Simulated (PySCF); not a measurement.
# SOF2 (thionyl fluoride) at SVWN5/aug-cc-pVDZ

What is the vertical singlet–triplet gap of SOF2 (thionyl fluoride) at SVWN5/aug-cc-pVDZ? Input form: a Python script.

The results are computed with PySCF 2.14.0.

1 further run of the same task is left out (set aside as unsound or not needed). Runs told in other sessions of the task aren't counted.

**Experimental background.**

Rotational spectroscopy of the gas gives, in the A-reduction, $A = 8614.8$ MHz, $B = 8356.95$ MHz and $C = 4952.94$ MHz, as compiled in a reference work [4]. These constants include vibrational averaging, which usually leaves them a few tenths of a percent below those of the static equilibrium structure. That difference far exceeds the last digits quoted, so a calculation without vibrational corrections should not be judged by them.

The molecule is pyramidal, with sulfur at the apex. Compiled bond lengths are $141.2$ pm for S–O [1] and $1.585 \pm 0.005$ Å for S–F [2]. The F–S–O angle is $106.8^\circ$ [1] and the F–S–F angle $92.8 \pm 1^\circ$ [2]. A rigid molecule built from these four values, with the most abundant isotopes, reproduces the three rotational constants to roughly $0.1\,\%$. This shows that the figures are mutually consistent, but not that they are independent.

The total dipole moment is $1.63$ D, also a compiled value [3]. By symmetry it lies in the mirror plane that contains the S–O bond.

The F 1s binding energy depends most on an outside calibration. Gas-phase photoelectron spectroscopy with Mg K$\alpha$ radiation puts it at $693.6$ eV, on a scale where F 1s of CHF$_3$ lies at $694.4$ eV [5]. Any revision of that reference moves the value equally. A Hartree–Fock orbital energy omits the relaxation around the core hole and so overestimates the binding energy.

Sources

[1] a printed reference work, on bond angles and electron pair repulsion in molecules
[2] a printed reference work, on bond lengths and angles of inorganic molecules
[3] a printed reference work, on dielectric and dipole properties of inorganic substances
[4] a printed reference work, on rotational and centrifugal distortion constants of asymmetric rotors
[5] a printed reference work, on fluorine core-level binding energies from photoelectron spectroscopy

This is context; the session makes no direct comparison.

### Step 1. The system as given

SOF2: 4 atoms, total charge 0, spin state singlet. SMILES: `O=S(F)F`. The shape is that of a PBE0-D4/def2-TZVP optimisation.

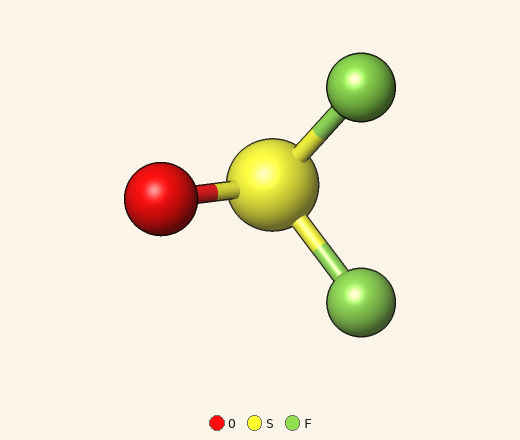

The structure, seen from a chosen angle (oxygen red, sulfur yellow, fluorine green).

### Step 2. A single-point energy at SVWN5/aug-cc-pVDZ

Input file run.py:

```python
from pyscf import gto, dft

molecule = gto.M(
    atom='''
O      1.761981     0.125856    -1.923363
S     -0.285916    -0.805401    -0.464306
F     -2.124808     1.519718     0.000756
F      0.648743    -0.840172     2.386913
''',
    verbose=4,
    basis='aug-cc-pvdz',
    unit='bohr',
    spin=0,
    max_memory=1860,
)

mf = dft.RKS(molecule, xc='svwn')
mf.grids.level = 5
mf.conv_tol = 1e-10
mf.kernel()
if not mf.converged:
    mf = mf.newton().run(mf.mo_coeff, mf.mo_occ)

energy = mf.e_tot
print('E(%s) = %.9f' % ('SVWN5', energy))
```

The run is started by

```bash
$ OMP_NUM_THREADS=1 python run.py
```

Log:

```text
PySCF version 2.14.0

[INPUT] num. atoms = 4
[INPUT] num. electrons = 42
[INPUT] charge = 0
[INPUT] spin (= nelec alpha-beta = 2S) = 0
[INPUT] symmetry False subgroup None
[INPUT] Mole.unit = bohr
[INPUT] Symbol           X                Y                Z      unit          X                Y                Z       unit  Magmom
[INPUT]  1 O      0.932400191274   0.066600127058  -1.017799867927 AA    1.761981000000   0.125856000000  -1.923363000000 Bohr   0.0
[INPUT]  2 S     -0.151300231437  -0.426199854852  -0.245700154093 AA   -0.285916000000  -0.805401000000  -0.464306000000 Bohr   0.0
[INPUT]  3 F     -1.124399971181   0.804200132625   0.000400057971 AA   -2.124808000000   1.519718000000   0.000756000000 Bohr   0.0
[INPUT]  4 F      0.343300011344  -0.444599875653   1.263099964049 AA    0.648743000000  -0.840172000000   2.386913000000 Bohr   0.0

nuclear repulsion = 193.929510753603
number of shells = 32
number of NR pGTOs = 155
number of NR cGTOs = 96
basis = aug-cc-pvdz
ecp = {}

******** <class 'pyscf.dft.rks.RKS'> ********
method = RKS
initial guess = minao
damping factor = 0
level_shift factor = 0
DIIS = <class 'pyscf.scf.diis.CDIIS'>
diis_start_cycle = 1
diis_space = 8
diis_damp = 0
SCF conv_tol = 1e-10
SCF conv_tol_grad = None
SCF max_cycles = 50
direct_scf = True
direct_scf_tol = 1e-13
XC library pyscf.dft.libxc version 7.0.0
    S. Lehtola, C. Steigemann, M. J.T. Oliveira, and M. A.L. Marques.,  SoftwareX 7, 1–5 (2018)
XC functionals = svwn
    P. A. M. Dirac.,  Math. Proc. Cambridge Philos. Soc. 26, 376 (1930)
    F. Bloch.,  Z. Phys. 57, 545 (1929)
    S. H. Vosko, L. Wilk, and M. Nusair.,  Can. J. Phys. 58, 1200 (1980)
radial grids:
    Treutler-Ahlrichs [JCP 102, 346 (1995); DOI:10.1063/1.469408] (M4) radial grids

becke partition: Becke, JCP 88, 2547 (1988); DOI:10.1063/1.454033
pruning grids: <function nwchem_prune>
grids dens level: 5
symmetrized grids: False
atomic radii adjust function: <function treutler_atomic_radii_adjust>
small_rho_cutoff = 0
Set gradient conv threshold to 1e-05
Initial guess from minao.
tot grids = 173784
init E= -670.790399293437
  HOMO = -0.328520077783534  LUMO = -0.0779179837336859  gap/eV = 6.81923
cycle= 1 E= -669.770449999466  delta_E= 1.02  |g|=    1  |ddm|= 2.29
  HOMO = -0.221511365728517  LUMO = -0.0675011173946025  gap/eV = 4.19083
cycle= 2 E= -667.746323299164  delta_E= 2.02  |g|= 3.11  |ddm|= 2.84
  HOMO = -0.306672567364787  LUMO = -0.0913675318903007  gap/eV = 5.85875
cycle= 3 E= -669.852789524937  delta_E= -2.11  |g|= 0.782  |ddm|= 2.57
  HOMO = -0.304618381623783  LUMO = -0.0891516193554693  gap/eV = 5.86315
cycle= 4 E= -669.959280301916  delta_E= -0.106  |g|= 0.178  |ddm|= 0.62
  HOMO = -0.308487594132968  LUMO = -0.0957552709915221  gap/eV = 5.78874
cycle= 5 E= -669.964487263855  delta_E= -0.00521  |g|= 0.0344  |ddm|= 0.146
  HOMO = -0.307813946415838  LUMO = -0.0941713435614666  gap/eV = 5.81351
cycle= 6 E= -669.964779132471  delta_E= -0.000292  |g|= 0.0094  |ddm|= 0.0365
  HOMO = -0.307655587863583  LUMO = -0.0938265576362296  gap/eV = 5.81858
cycle= 7 E= -669.964798652872  delta_E= -1.95e-05  |g|= 0.00174  |ddm|= 0.00912
  HOMO = -0.307901023082394  LUMO = -0.0940039336132044  gap/eV = 5.82044
cycle= 8 E= -669.964799184392  delta_E= -5.32e-07  |g|= 0.000389  |ddm|= 0.00126
  HOMO = -0.307867115231914  LUMO = -0.0939638090440935  gap/eV = 5.82061
cycle= 9 E= -669.964799212617  delta_E= -2.82e-08  |g|= 0.000136  |ddm|= 0.000293
  HOMO = -0.307871417161559  LUMO = -0.0939650790056872  gap/eV = 5.82069
cycle= 10 E= -669.964799213847  delta_E= -1.23e-09  |g|= 0.000114  |ddm|= 0.000136
  HOMO = -0.307872303495139  LUMO = -0.0939661010975597  gap/eV = 5.82068
cycle= 11 E= -669.964799216084  delta_E= -2.24e-09  |g|= 1.17e-05  |ddm|= 7.77e-05
  HOMO = -0.30787219197222  LUMO = -0.0939657420037507  gap/eV = 5.82069
cycle= 12 E= -669.964799216116  delta_E= -3.25e-11  |g|= 1.81e-06  |ddm|= 8.45e-06
  HOMO = -0.307872447484727  LUMO = -0.0939660046197046  gap/eV = 5.82069
Extra cycle  E= -669.964799216106  delta_E= 1e-11  |g|= 4.01e-06  |ddm|= 5.17e-06
converged SCF energy = -669.964799216106
E(SVWN5) = -669.964799216
```

Wall time 10 s (1 thread of Arm Neoverse V1, shared host); peak memory 0.33 GiB.

### Step 3. The triplet at the same level

Input file calc.py:

```python
from pyscf import gto, dft

mol = gto.Mole()
mol.atom = '''
O      1.761981     0.125856    -1.923363
S     -0.285916    -0.805401    -0.464306
F     -2.124808     1.519718     0.000756
F      0.648743    -0.840172     2.386913
'''
mol.max_memory = 1860
mol.spin = 2
mol.basis = 'aug-cc-pvdz'
mol.unit = 'bohr'
mol.verbose = 3
mol.build()

ks = dft.UKS(mol)
ks.xc = 'svwn'
ks.grids.level = 5
ks.conv_tol = 1e-10
ks.kernel()
if not ks.converged:
    ks = ks.newton().run(ks.mo_coeff, ks.mo_occ)

e_tot = ks.e_tot
print('E = %.10f Eh' % e_tot)
```

The run is started by

```bash
$ OMP_NUM_THREADS=1 python calc.py
```

Log:

```text
WARN: HOMO -0.0779179837336859 >= LUMO -0.328520077783533

WARN: HOMO -0.103237428312323 >= LUMO -0.23584730394948

WARN: HOMO -0.116387375842007 >= LUMO -0.308277846630394

WARN: HOMO -0.108598290171702 >= LUMO -0.30037807423651

WARN: HOMO -0.109341018403391 >= LUMO -0.30186634560318

WARN: HOMO -0.109868512518604 >= LUMO -0.303060609922347

WARN: HOMO -0.108887126117016 >= LUMO -0.301990820306965

WARN: HOMO -0.109317933612467 >= LUMO -0.302371143576813

WARN: HOMO -0.109215511463394 >= LUMO -0.302235972747878

WARN: HOMO -0.109230403012601 >= LUMO -0.302250067723985

WARN: HOMO -0.109231505013788 >= LUMO -0.302251533368585

WARN: HOMO -0.109228374619133 >= LUMO -0.302249348952299

WARN: HOMO -0.109229022324957 >= LUMO -0.302249700332383

WARN: HOMO -0.109228911956488 >= LUMO -0.302249579972902

converged SCF energy = -669.760527148111  <S^2> = 2.0019674  2S+1 = 3.0013113
E = -669.7605271481 Eh
```

It took 18 s on 1 thread of Arm Neoverse V1, shared host; peak memory 0.33 GiB.

### Step 4. What came out

Level: SVWN5/aug-cc-pVDZ.

| quantity | value |
| --- | --- |
| singlet: total energy | -669.96480 Eh |
| singlet: dipole moment | 1.56 D |
| singlet: HOMO energy | -8.38 eV |
| singlet: LUMO energy | -2.56 eV |
| singlet: HOMO–LUMO gap | 5.82 eV |
| triplet: total energy | -669.76053 Eh |
| triplet: dipole moment | 0.91 D |
| triplet: HOMO energy (highest over α and β) | -2.97 eV |
| triplet: ⟨S²⟩ | 2.002 |
| vertical energy of the triplet above the singlet | 5.559 eV |

At this shape the triplet lies 5.56 eV (536 kJ/mol) above the singlet. Mulliken charges (singlet) run from -0.44 on O1 to +1.15 on S2; in a basis this large or diffuse they mean little.
